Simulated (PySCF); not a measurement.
**doublet [HNO2]+: levels of theory compared**

Aim: a comparison of 6 runs (U-r2SCAN/def2-TZVP, U-revPBE/def2-TZVP, UBLYP/def2-TZVP, UM06-L/def2-TZVP, UTPSS/def2-TZVP, UCCSD(T)/def2-TZVP) of doublet [HNO2]+. The job is set up through a Python script.

The calculation is run with PySCF 2.14.0.

2 further runs of the same task are left out: 2 set aside as unsound or not needed.

**What is known from experiment.**

Nitrous acid has planar trans and cis conformers, which need separate calculations. For the ideal gas at 0 K, a reference work gives formation enthalpies from the elements of $-17.37 \pm 0.32$ kcal/mol (trans) and $-16.85 \pm 0.32$ kcal/mol (cis) [1]. Another compilation gives $-78.66$ and $-76.57$ kJ/mol, respectively, for the gas [2]; these fit room temperature rather than 0 K, since the thermal shift makes the formation enthalpy more negative by roughly 6 kJ/mol. Both place trans lower, by $0.52$ kcal/mol [1] and $2.09$ kJ/mol [2]. Zero-point energy makes the 0 K formation enthalpies less negative than static reaction energies, by roughly 5 kcal/mol. The total dipole moment of the gas-phase cis conformer is compiled as $1.423$ D [4].

Infrared spectra were taken at 11 K in solid argon, on material sublimed from electron-irradiated ice and redeposited with the argon; both conformers were identified by comparison with literature band positions [3]. The trans lines include the O–H stretch at $3568.4$ cm$^{-1}$, the N=O stretch at $1688.1$ cm$^{-1}$ and, as the lower member of a close pair, the N–O–H bend at $1263.8$ cm$^{-1}$ [3]. For cis, the N=O stretch lies at $1632.8$ cm$^{-1}$ and the N–O stretch at $850.2$ cm$^{-1}$ [3]. These are anharmonic fundamentals of a molecule held in a matrix. A harmonic calculation should place the O–H stretch higher, by roughly 200 cm$^{-1}$, mostly through anharmonicity, with a smaller contribution from the lowering of this mode by argon.

Sources

[1] a printed reference work, on enthalpies of formation of small gas molecules
[2] a printed reference work, on thermochemical data and chemical exergy of inorganic compounds
[3] "VIZSLA -- Versatile Ice Zigzag Sublimation Setup for Laboratory Astrochemistry" (2021, arXiv:2107.00445)
[4] a printed reference work, on electric dipole moments of small molecules

The runs below aren't set against these values.

## 1. The molecule

[HNO2]+ has 4 atoms, charge +1, and is taken as a doublet. SMILES of the parent species: `O=NO`. Geometry: relaxed at PBE0-D4/def2-TZVP. That shape belongs to the parent species and isn't relaxed for this state.

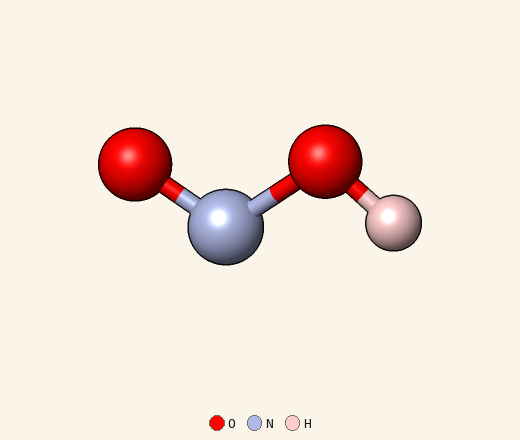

Viewed from a chosen angle; oxygen red, nitrogen light blue, hydrogen pink.

## 2. A single-point energy at U-r2SCAN/def2-TZVP (run 1)

The input, input.py:

```python
from pyscf import gto, dft

mol = gto.Mole()
mol.atom = '''
O        0.413650       0.047230       1.437260
N        0.320150      -0.419400       0.377370
O       -0.362650       0.434660      -0.492650
H       -0.371140      -0.062490      -1.321980
'''
mol.spin = 1
mol.verbose = 3
mol.basis = 'def2-tzvp'
mol.charge = 1
mol.max_memory = 1860
mol.build()

mf = dft.UKS(mol)
mf.xc = 'r2scan'
mf.grids.level = 5
mf.conv_tol = 1e-10
mf.kernel()
if not mf.converged:
    mf = mf.newton().run(mf.mo_coeff, mf.mo_occ)

etot = mf.e_tot
print(f'total energy: {etot:.8f} hartree')
```

On the command line:

```console
$ OMP_NUM_THREADS=1 python input.py
```

Log:

```text
converged SCF energy = -205.295421192902  <S^2> = 0.75722799  2S+1 = 2.007215
total energy: -205.29542119 hartree
```

Run time: 62 s. Hardware: 1 thread of Arm Neoverse V2, shared host; peak memory 0.55 GiB.

## 3. A single-point energy at U-revPBE/def2-TZVP (run 2)

The input, run.py:

```python
from pyscf import gto, dft

system = gto.Mole()
system.atom = [
    ('O', (0.413650, 0.047230, 1.437260)),
    ('N', (0.320150, -0.419400, 0.377370)),
    ('O', (-0.362650, 0.434660, -0.492650)),
    ('H', (-0.371140, -0.062490, -1.321980)),
]
system.verbose = 3
system.charge = 1
system.max_memory = 1860
system.basis = 'def2-tzvp'
system.spin = 1
system.build()

myscf = dft.UKS(system, xc='revpbe')
myscf.grids.level = 5
myscf.conv_tol = 1e-10
myscf.kernel()
if not myscf.converged:
    myscf = myscf.newton().run(myscf.mo_coeff, myscf.mo_occ)

e_tot = myscf.e_tot
print('Final energy', e_tot)
```

On the command line:

```console
$ OMP_NUM_THREADS=1 python run.py
```

Log:

```text
converged SCF energy = -205.354299495654  <S^2> = 0.75322541  2S+1 = 2.0032228
Final energy -205.35429949565398
```

Wall time 21 s (1 thread of Arm Neoverse V2, shared host); peak memory 0.49 GiB.

Runs 3 to 5 aren't shown in full; the table further down has their settings and results.

## 4. A single-point energy at UCCSD(T)/def2-TZVP (run 6)

The input, mol.xyz:

```xyz
4
HNO2
O      0.413650     0.047230     1.437260
N      0.320150    -0.419400     0.377370
O     -0.362650     0.434660    -0.492650
H     -0.371140    -0.062490    -1.321980
```

The input, job.py:

```python
from pyscf import gto, scf, cc

molecule = gto.M(
    atom='mol.xyz',
    charge=1,
    max_memory=1860,
    verbose=3,
    spin=1,
    basis='def2-tzvp',
)

hf = scf.UHF(molecule)
hf.conv_tol = 1e-10
hf.kernel()
if not hf.converged:
    hf = hf.newton().run(hf.mo_coeff, hf.mo_occ)

mycc = cc.CCSD(hf, frozen=3)
mycc.kernel()
e_t = mycc.ccsd_t()
e_final = mycc.e_tot + e_t
print('E = %.10f Eh' % e_final)
```

On the command line:

```console
$ OMP_NUM_THREADS=1 python job.py
```

Log:

```text
converged SCF energy = -204.354273931119  <S^2> = 0.85330829  2S+1 = 2.1007697
E(UCCSD) = -204.996151051132  E_corr = -0.641877120013099
UCCSD(T) correction = -0.0321773306964935
E = -205.0283283818 Eh
```

It took 3.7 min on 1 thread of Arm Neoverse V2, shared host; peak memory 3.8 GiB.

## 5. All runs side by side

| run | level | integration grid | frozen core orbitals | energy (Eh) | HOMO energy (eV) | LUMO energy (eV) | ⟨S²⟩ | wall time |
| --- | --- | --- | --- | --- | --- | --- | --- | --- |
| 1 | U-r2SCAN/def2-TZVP | 5 | – | -205.295421 | -17.56 | -15.16 | 0.757 | 62 s |
| 2 | U-revPBE/def2-TZVP | 5 | – | -205.354299 | -16.93 | -15.32 | 0.753 | 21 s |
| 3 | UBLYP/def2-TZVP | 5 | – | -205.383644 | -16.93 | -15.38 | 0.753 | 21 s |
| 4 | UM06-L/def2-TZVP | 5 | – | -205.368691 | -17.13 | -15.10 | 0.755 | 58 s |
| 5 | UTPSS/def2-TZVP | 5 | – | -205.427904 | -17.18 | -15.24 | 0.755 | 55 s |
| 6 | UCCSD(T)/def2-TZVP | – | 3 | -205.028328 | -23.45 | -8.13 | 0.853 | 3.7 min |

## 6. Summary of results

| quantity | value |
| --- | --- |
| run 6: total energy | -205.02833 Eh |
| run 6: HOMO energy (Hartree–Fock orbitals) (highest over α and β) | -23.45 eV |
| run 6: LUMO energy (Hartree–Fock orbitals) (lowest over α and β) | -8.13 eV |
| run 6: correlation energy (3 core orbitals frozen) | -674.1 mEh |
| run 6: (T) correction | -32.18 mEh |
| run 6: ⟨S²⟩ of the reference determinant | 0.853 |
| run 6: T1 diagnostic | 0.050 |

**Reading.** Totals of different functionals can't be ranked against each other. Spin contamination of the reference: run 6 ⟨S²⟩ = 0.85. All runs together took 7.4 min, the longest 3.7 min.
